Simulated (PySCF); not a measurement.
# CH4S: fields and orbitals

For CH4S, the scripts below compute its lowest excited states, see where an electron leaves and enters and pull one bond apart with RHF, UHF and CASSCF.

Computed with PySCF 2.14.0. Level: levels as typed in each script, gas phase, geometry from GFN2-xTB.

**Experimental background.**

The best-established values are the rotational constants of the main isotopologue, CH₃³²SH, from a global fit to the torsional states vₜ = 0, 1 and 2: A = 3.4279249 ± 0.0000017, B = 0.4320294 ± 0.0000032 and C = 0.4132203 ± 0.0000021 cm⁻¹ [1]. The work includes millimetre and submillimetre spectra of the gas, taken at room temperature and 20–40 µbar [1]. The constants belong to the rho-axis system, so calculated principal-axis values of A and B must be transformed before comparison; C is unaffected by that rotation.

The same fit gives the threefold term of the methyl torsional barrier as V₃ = 441.69136 ± 0.00024 cm⁻¹, and an earlier fit printed beside it is lower by about 0.25 cm⁻¹ [1]. A compiled value is 443.029 ± 0.07 cm⁻¹ [2]. These differences exceed the fitting errors, perhaps because V₃ depends on the other terms in the torsional model.

Reference works give a first ionisation potential of 9.440 ± 0.005 eV [3], a proton affinity of 773.4 kJ/mol [6] and a total dipole moment of 1.52 D [7]. The standard enthalpy of formation of the gas is listed as −22.34 [4] and −22.3 kJ/mol [5], which agree within rounding. Relative to a static calculation, zero-point motion lowers the proton affinity by roughly 20 kJ/mol and normally leaves B and C slightly below their equilibrium values.

The compiled bond lengths are old microwave results: C–S 1.8170 ± 0.0002 Å and S–H 1.3298 ± 0.004 Å [9]. The narrow C–S uncertainty does not cover the difference between effective and equilibrium structures. The C–H length of 1.1045 ± 0.002 Å [9] is doubtful, being longer than is usual for a methyl C–H bond. Also doubtful for the free molecule is the methyl proton shift of 2.00 ppm [8], since such shifts are commonly tabulated for solutions.

Sources

[1] "Rotational spectroscopy of methyl mercaptan CH$_3$$^{32}$SH at millimeter and submillimeter wavelengths" (2019, arXiv:1908.07790)
[2] a printed reference work, on internal rotation barriers of small gas-phase molecules
[3] a printed reference work, on ionization potentials of molecular species
[4] a printed reference work, on thermodynamic data of sulfur compounds
[5] a printed reference work, on standard thermodynamic properties of carbon compounds
[6] a printed reference work, on gas-phase proton affinities of small molecules
[7] a printed reference work, on selected electric dipole moments of small molecules
[8] a printed reference work, on organic acidities, proton shifts and infrared bands
[9] a printed reference work, on bond lengths and angles of small carbon compounds

The runs below aren't set against these values.

**1. The system as given**

SMILES `CS`, 6 atoms, charge 0, spin multiplicity 1.

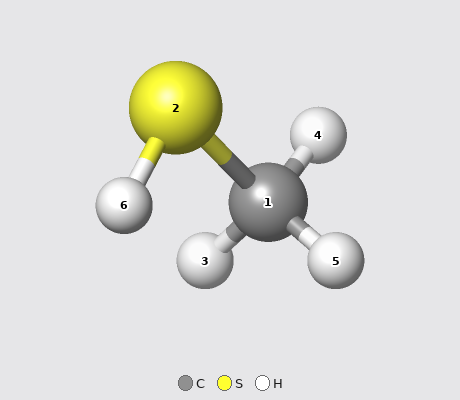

The geometry (carbon grey, sulfur yellow, hydrogen white); atoms are numbered from 1 in the order of the file.

Coordinates:

```xyz
6

C     1.1575   -0.0162    0.0000
S    -0.6611    0.0862    0.0000
H     1.4950   -0.5325   -0.8934
H     1.5210    1.0063   -0.0025
H     1.4952   -0.5281    0.8957
H    -0.8790   -1.2273    0.0002
```

**2. Excited states (LC-wPBE/def2-svpd)**

File input.py:

```python
import numpy as np
from pyscf import gto, scf, dft, tdscf
from pyscf.scf import atom_ks, atom_hf
from scipy.linalg import block_diag

def solve(mol, dm0=None, hcore=None):
    mf = (dft.UKS if mol.spin else dft.RKS)(mol, xc='lc_wpbe')
    mf.grids.level = 3
    mf = mf.density_fit(auxbasis='def2-universal-jkfit')
    mf.conv_tol, mf.max_cycle = 1e-8, 80
    if hcore is not None:
        mf.get_hcore = lambda *args: hcore
    mf.kernel(dm0)
    if not mf.converged:
        mf = mf.newton().run(mf.mo_coeff, mf.mo_occ, max_cycle=30)
    assert mf.converged, 'SCF not converged'
    return mf

mol = gto.M(atom='''
C      1.15753    -0.01618     0.00003
S     -0.66109     0.08617    -0.00001
H      1.49499    -0.53248    -0.89345
H      1.52098     1.00629    -0.00250
H      1.49525    -0.52807     0.89574
H     -0.87904    -1.22735     0.00016
''', basis='def2-svpd', charge=0, spin=0, verbose=4)
mf = solve(mol)
td = mf.TDA()
td.nstates, td.singlet, td.conv_tol = 4, True, 1e-5
td.kernel()
td.analyze()
x, y = np.array([p[0] for p in td.xy]), np.array([p[1] + 0 * p[0] for p in td.xy])
f, mu = td.oscillator_strength(), td.transition_dipole()
nto = [td.get_nto(state=i + 1, verbose=4) for i in range(len(td.e))]
# spherically averaged free atoms, for the promolecule
atm = atom_ks.get_atm_nrks(mol, xc='lc_wpbe')
pro = block_diag(*[(atm[a[0]][2] * atm[a[0]][3]) @ atm[a[0]][2].T for a in mol._atom])
np.savez('result.npz', e=td.e, f=f, ok=td.converged, w=[n[0] for n in nto], nto=[n[1] for n in nto], x=x, y=y, c=mf.mo_coeff, occ=mf.mo_occ, eps=mf.mo_energy, pro=pro, mu=mu)
```

Launch:

```bash
$ OMP_NUM_THREADS=1 python input.py
```

The program printed:

```text
[ENV] PYSCF_TMPDIR <dir>
[ENV] PYSCF_MAX_MEMORY 1375
[INPUT] verbose = 4
[INPUT] num. atoms = 6
[INPUT] num. electrons = 26
[INPUT] charge = 0
[INPUT] spin (= nelec alpha-beta = 2S) = 0
[INPUT] symmetry False subgroup None
[INPUT] Mole.unit = angstrom
[INPUT] Symbol           X                Y                Z      unit          X                Y                Z       unit  Magmom
[INPUT]  1 C      1.157530000000  -0.016180000000   0.000030000000 AA    2.187414680968  -0.030575768695   0.000056691784 Bohr   0.0
[INPUT]  2 S     -0.661090000000   0.086170000000  -0.000010000000 AA   -1.249279043689   0.162837700154  -0.000018897261 Bohr   0.0
[INPUT]  3 H      1.494990000000  -0.532480000000  -0.893450000000 AA    2.825121658964  -1.006241366808  -1.688375805993 Bohr   0.0
[INPUT]  4 H      1.520980000000   1.006290000000  -0.002500000000 AA    2.874235640941   1.901612501889  -0.004724315311 Bohr   0.0
[INPUT]  5 H      1.495250000000  -0.528070000000   0.895740000000 AA    2.825612987756  -0.997907674599   1.692703278818 Bohr   0.0
[INPUT]  6 H     -0.879040000000  -1.227350000000   0.000160000000 AA   -1.661144852538  -2.319355358985   0.000302356180 Bohr   0.0

nuclear repulsion = 56.4072624557288
number of shells = 35
number of NR pGTOs = 115
number of NR cGTOs = 79
basis = def2-svpd
ecp = {}

******** <class 'pyscf.df.df_jk.DFRKS'> ********
method = DFRKS
initial guess = minao
damping factor = 0
level_shift factor = 0
DIIS = <class 'pyscf.scf.diis.CDIIS'>
diis_start_cycle = 1
diis_space = 8
diis_damp = 0
SCF conv_tol = 1e-08
SCF conv_tol_grad = None
SCF max_cycles = 80
direct_scf = False
XC library pyscf.dft.libxc version 7.0.0
    S. Lehtola, C. Steigemann, M. J.T. Oliveira, and M. A.L. Marques.,  SoftwareX 7, 1–5 (2018)
XC functionals = lc_wpbe
    O. A. Vydrov and G. E. Scuseria.,  J. Chem. Phys. 125, 234109 (2006)
radial grids:
    Treutler-Ahlrichs [JCP 102, 346 (1995); DOI:10.1063/1.469408] (M4) radial grids

becke partition: Becke, JCP 88, 2547 (1988); DOI:10.1063/1.454033
pruning grids: <function nwchem_prune at 0xf917a91fb600>
grids dens level: 3
symmetrized grids: False
atomic radii adjust function: <function treutler_atomic_radii_adjust at 0xf917a9230540>
small_rho_cutoff = 0
Set gradient conv threshold to 0.0001
Initial guess from minao.
tot grids = 72232
******** <class 'pyscf.df.df.DF'> ********
auxbasis = auxmol.basis = def2-universal-jkfit
init E= -438.372466136464
  HOMO = -0.30578567041856  LUMO = 0.0159173022871744  gap/eV = 8.75398
cycle= 1 E= -438.397408813368  delta_E= -0.0249  |g|= 0.201  |ddm|= 2.36
  HOMO = -0.336342988563822  LUMO = 0.0697890430072934  gap/eV = 11.05142
cycle= 2 E= -438.410485858008  delta_E= -0.0131  |g|= 0.115  |ddm|= 0.417
  HOMO = -0.353696703489392  LUMO = 0.0741173303689671  gap/eV = 11.64141
cycle= 3 E= -438.413981681506  delta_E= -0.0035  |g|= 0.0209  |ddm|= 0.186
  HOMO = -0.35396105679723  LUMO = 0.0746202256788497  gap/eV = 11.66229
cycle= 4 E= -438.414158601528  delta_E= -0.000177  |g|= 0.00793  |ddm|= 0.0428
  HOMO = -0.353305345844134  LUMO = 0.0749655631969914  gap/eV = 11.65385
cycle= 5 E= -438.414183401223  delta_E= -2.48e-05  |g|= 0.00176  |ddm|= 0.0166
  HOMO = -0.353637194647396  LUMO = 0.0748957839440689  gap/eV = 11.66098
cycle= 6 E= -438.414185288713  delta_E= -1.89e-06  |g|= 0.000447  |ddm|= 0.00487
  HOMO = -0.353590265233934  LUMO = 0.0749048687351834  gap/eV = 11.65995
cycle= 7 E= -438.414185407711  delta_E= -1.19e-07  |g|= 0.0001  |ddm|= 0.00126
  HOMO = -0.353623690700771  LUMO = 0.0748986202599626  gap/eV = 11.66069
cycle= 8 E= -438.414185414689  delta_E= -6.98e-09  |g|= 2.05e-05  |ddm|= 0.000278
  HOMO = -0.353617744795221  LUMO = 0.0749002587843854  gap/eV = 11.66057
Extra cycle  E= -438.414185414937  delta_E= -2.48e-10  |g|= 8.08e-06  |ddm|= 5.32e-05
converged SCF energy = -438.414185414937

******** <class 'pyscf.tdscf.rks.TDA'> for <class 'pyscf.df.df_jk.DFRKS'> ********
nstates = 4 singlet
deg_eia_thresh = 1.000e-03
wfnsym = None
conv_tol = 1e-05
eigh lindep = 1e-12
eigh level_shift = 0
eigh max_cycle = 100

Excitation energies (eV)
[5.75985263 6.63151877 7.88431308 8.13308085]

** Singlet excitation energies and oscillator strengths **
Excited State   1:      5.75985 eV    215.26 nm  f=0.0028
      13 -> 14        0.56997
      13 -> 15        0.12666
      13 -> 18       -0.20062
      13 -> 19        0.30810
      13 -> 20       -0.11193
Excited State   2:      6.63152 eV    186.96 nm  f=0.0409
      13 -> 14        0.22005
      13 -> 15       -0.61494
      13 -> 16       -0.14447
      13 -> 19       -0.15970
Excited State   3:      7.88431 eV    157.25 nm  f=0.0245
      13 -> 14        0.12148
      13 -> 15        0.21480
      13 -> 16       -0.56996
      13 -> 18        0.16573
      13 -> 19       -0.25826
Excited State   4:      8.13308 eV    152.44 nm  f=0.0080
      13 -> 14       -0.29814
      13 -> 16       -0.37208
      13 -> 18       -0.32089
      13 -> 19        0.37714

** Transition electric dipole moments (AU) **
state          X           Y           Z        Dip. S.      Osc.
  1         0.0002     -0.0000      0.1403      0.0197      0.0028
  2         0.0000     -0.0000      0.5016      0.2516      0.0409
  3        -0.0004      0.0003      0.3564      0.1270      0.0245
  4         0.0020     -0.0003     -0.2009      0.0404      0.0080

** Transition velocity dipole moments (imaginary part, AU) **
state          X           Y           Z        Dip. S.      Osc.
  1         0.0000     -0.0000      0.0127      0.0002      0.0005
  2        -0.0000      0.0000      0.1807      0.0327      0.0894
  3        -0.0001      0.0001      0.0700      0.0049      0.0113
  4         0.0006     -0.0001      0.0237      0.0006      0.0013

** Transition magnetic dipole moments (imaginary part, AU) **
state          X           Y           Z
  1         0.2986     -0.6139      0.0003
  2         0.0471     -0.2677      0.0002
  3        -0.0982     -0.4950     -0.0006
  4         0.3274      0.6584     -0.0004
State 1: 5.75985 eV  NTO largest component 0.9979032687629519
    occ-NTO: 0.998913 (MO #13)
    vir-NTO: 0.807026 (MO #14) + 0.437236 (MO #19)
State 2: 6.63152 eV  NTO largest component 0.9965003055477342
    occ-NTO: 0.999497 (MO #13)
    vir-NTO: -0.311753 (MO #14) + 0.871802 (MO #15)
State 3: 7.88431 eV  NTO largest component 0.9956799812077751
    occ-NTO: 0.999894 (MO #13)
    vir-NTO: -0.304410 (MO #15) + 0.807997 (MO #16) + 0.366058 (MO #19)
State 4: 8.13308 eV  NTO largest component 0.987117711132266
    occ-NTO: 0.999806 (MO #13)
    vir-NTO: -0.425568 (MO #14) + -0.529180 (MO #16) + -0.457107 (MO #18) + 0.536363 (MO #19)
Spherically averaged atomic KS for {'S', 'C', 'H'}

******** <class 'pyscf.scf.atom_ks.AtomSphAverageRKS'> ********
method = AtomSphAverageRKS
initial guess = vsap
damping factor = 0
level_shift factor = 0
diis_start_cycle = 1
diis_space = 12
SCF conv_tol = 1e-09
SCF conv_tol_grad = None
SCF max_cycles = 50
direct_scf = True
direct_scf_tol = 1e-13
XC library pyscf.dft.libxc version 7.0.0
    S. Lehtola, C. Steigemann, M. J.T. Oliveira, and M. A.L. Marques.,  SoftwareX 7, 1–5 (2018)
XC functionals = lc_wpbe
    O. A. Vydrov and G. E. Scuseria.,  J. Chem. Phys. 125, 234109 (2006)
radial grids:
    Treutler-Ahlrichs [JCP 102, 346 (1995); DOI:10.1063/1.469408] (M4) radial grids

becke partition: Becke, JCP 88, 2547 (1988); DOI:10.1063/1.454033
pruning grids: <function nwchem_prune at 0xf917a91fb600>
grids dens level: 3
symmetrized grids: False
atomic radii adjust function: <function treutler_atomic_radii_adjust at 0xf917a9230540>
User specified grid scheme (100, 434)
small_rho_cutoff = 0
Set gradient conv threshold to 3.16228e-05
tot grids = 24752
init E= 18.9227230896306
cycle= 1 E= 18.9015931991485  delta_E= -0.0211  |g|=    0  |ddm|= 0.407
cycle= 2 E= 18.8993590703279  delta_E= -0.00223  |g|=    0  |ddm|= 0.162
cycle= 3 E= 18.8991120935172  delta_E= -0.000247  |g|=    0  |ddm|= 0.0441
cycle= 4 E= 18.8990840867929  delta_E= -2.8e-05  |g|=    0  |ddm|= 0.0175
cycle= 5 E= 18.8990808415859  delta_E= -3.25e-06  |g|=    0  |ddm|= 0.00515
cycle= 6 E= 18.8990804620245  delta_E= -3.8e-07  |g|=    0  |ddm|= 0.00196
cycle= 7 E= 18.8990804173415  delta_E= -4.47e-08  |g|=    0  |ddm|= 0.000617
cycle= 8 E= 18.899080412065  delta_E= -5.28e-09  |g|=    0  |ddm|= 0.000225
cycle= 9 E= 18.8990804114407  delta_E= -6.24e-10  |g|=    0  |ddm|= 7.4e-05
Extra cycle  E= 18.8990804113668  delta_E= -7.39e-11  |g|=    0  |ddm|= 2.63e-05
Atomic HF for atom  C  converged. SCF energy = 18.8990804113668

******** <class 'pyscf.scf.atom_ks.AtomSphAverageRKS'> ********
method = AtomSphAverageRKS
initial guess = vsap
damping factor = 0
level_shift factor = 0
diis_start_cycle = 1
diis_space = 12
SCF conv_tol = 1e-09
SCF conv_tol_grad = None
SCF max_cycles = 50
direct_scf = True
direct_scf_tol = 1e-13
XC library pyscf.dft.libxc version 7.0.0
    S. Lehtola, C. Steigemann, M. J.T. Oliveira, and M. A.L. Marques.,  SoftwareX 7, 1–5 (2018)
XC functionals = lc_wpbe
    O. A. Vydrov and G. E. Scuseria.,  J. Chem. Phys. 125, 234109 (2006)
radial grids:
    Treutler-Ahlrichs [JCP 102, 346 (1995); DOI:10.1063/1.469408] (M4) radial grids

becke partition: Becke, JCP 88, 2547 (1988); DOI:10.1063/1.454033
pruning grids: <function nwchem_prune at 0xf917a91fb600>
grids dens level: 3
symmetrized grids: False
atomic radii adjust function: <function treutler_atomic_radii_adjust at 0xf917a9230540>
User specified grid scheme (100, 434)
small_rho_cutoff = 0
Set gradient conv threshold to 3.16228e-05
tot grids = 23744
init E= -341.218905040459
cycle= 1 E= -341.220377063771  delta_E= -0.00147  |g|=    0  |ddm|= 0.0927
cycle= 2 E= -341.220477314585  delta_E= -0.0001  |g|=    0  |ddm|= 0.0492
cycle= 3 E= -341.220487826178  delta_E= -1.05e-05  |g|=    0  |ddm|= 0.0104
cycle= 4 E= -341.220488996618  delta_E= -1.17e-06  |g|=    0  |ddm|= 0.00499
cycle= 5 E= -341.220489130433  delta_E= -1.34e-07  |g|=    0  |ddm|= 0.00133
cycle= 6 E= -341.220489145933  delta_E= -1.55e-08  |g|=    0  |ddm|= 0.000541
cycle= 7 E= -341.220489147739  delta_E= -1.81e-09  |g|=    0  |ddm|= 0.000165
cycle= 8 E= -341.220489147958  delta_E= -2.18e-10  |g|=    0  |ddm|= 3.22e-05
Extra cycle  E= -341.220489147976  delta_E= -1.82e-11  |g|=    0  |ddm|= 1.84e-05
Atomic HF for atom  S  converged. SCF energy = -341.220489147976

******** <class 'pyscf.scf.atom_ks.AtomSphAverageRKS'> ********
method = AtomSphAverageRKS
initial guess = vsap
damping factor = 0
level_shift factor = 0
diis_start_cycle = 1
diis_space = 12
SCF conv_tol = 1e-09
SCF conv_tol_grad = None
SCF max_cycles = 50
direct_scf = True
direct_scf_tol = 1e-13
XC library pyscf.dft.libxc version 7.0.0
    S. Lehtola, C. Steigemann, M. J.T. Oliveira, and M. A.L. Marques.,  SoftwareX 7, 1–5 (2018)
XC functionals = lc_wpbe
    O. A. Vydrov and G. E. Scuseria.,  J. Chem. Phys. 125, 234109 (2006)
radial grids:
    Treutler-Ahlrichs [JCP 102, 346 (1995); DOI:10.1063/1.469408] (M4) radial grids

becke partition: Becke, JCP 88, 2547 (1988); DOI:10.1063/1.454033
pruning grids: <function nwchem_prune at 0xf917a91fb600>
grids dens level: 3
symmetrized grids: False
atomic radii adjust function: <function treutler_atomic_radii_adjust at 0xf917a9230540>
User specified grid scheme (100, 434)
small_rho_cutoff = 0
Set gradient conv threshold to 3.16228e-05
tot grids = 26240
init E= 56.0259537760134
cycle= 1 E= 56.0205901750571  delta_E= -0.00536  |g|=    0  |ddm|= 0.154
cycle= 2 E= 56.0205176646579  delta_E= -7.25e-05  |g|=    0  |ddm|= 0.0177
cycle= 3 E= 56.0205169273453  delta_E= -7.37e-07  |g|=    0  |ddm|= 0.00179
cycle= 4 E= 56.0205169201038  delta_E= -7.24e-09  |g|=    0  |ddm|= 0.000177
cycle= 5 E= 56.020516920033  delta_E= -7.09e-11  |g|=    0  |ddm|= 1.75e-05
Extra cycle  E= 56.0205169200323  delta_E= -6.96e-13  |g|=    0  |ddm|= 1.73e-06
Atomic HF for atom  H  converged. SCF energy = 56.0205169200323
```

Wall time 50 s (1 thread of Arm Neoverse V1, shared host); peak memory 0.44 GiB.

The free atoms at the end serve only for the promolecule density; their printed energies are not used.

**3. Post-processing**

TDA singlet states:

```tsv
state	energy (eV)	f	leading pair's weight
S1	5.76	0.003	1.00
S2	6.63	0.041	1.00
S3	7.88	0.025	1.00
S4	8.13	0.008	0.99
```

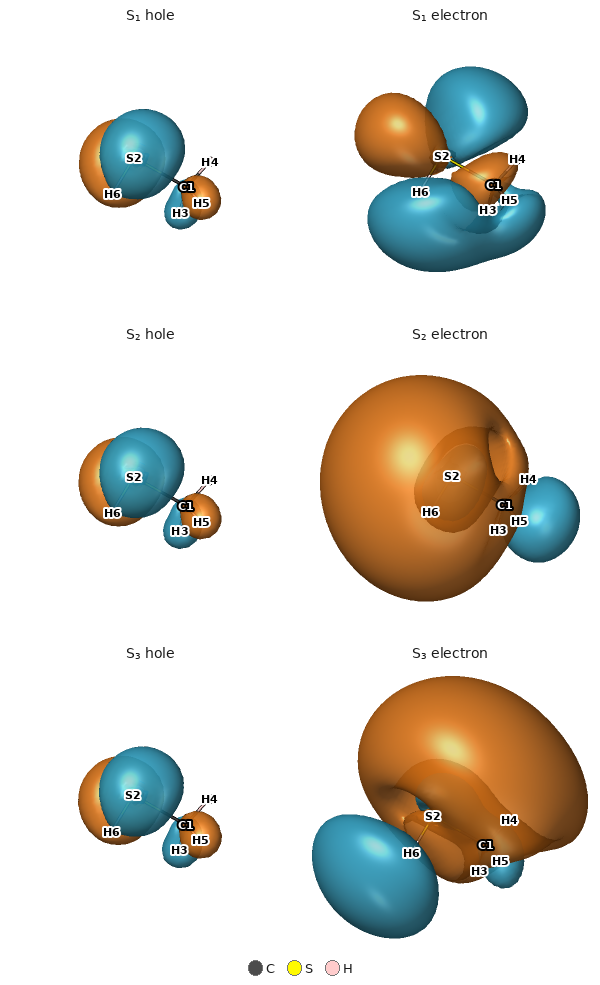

Leading natural transition orbitals (TDA singlet states).

**Give the energy and character of each state.**

By state:
- S₁: 5.76 eV (215 nm), f = 0.003, spatially extended orbital; the leading pair carries 100 %; hole on S2 (84 %) and C1 (6 %), electron on S2 (57 %), H6 (18 %) and C1 (13 %); their centroids lie 0.2 Å apart.
- S₂: 6.63 eV (187 nm), f = 0.041, spatially extended orbital; the leading pair carries 100 %; hole on S2 (84 %) and C1 (6 %), electron on S2 (56 %), H6 (25 %) and C1 (11 %); their centroids lie 0.9 Å apart.
- S₃: 7.88 eV (157 nm), f = 0.025, spatially extended orbital; the leading pair carries 100 %; hole on S2 (83 %) and C1 (6 %), electron on S2 (54 %), H4 (20 %) and H6 (13 %); their centroids lie 1.0 Å apart.

(Part 1 of 3 ends here.)
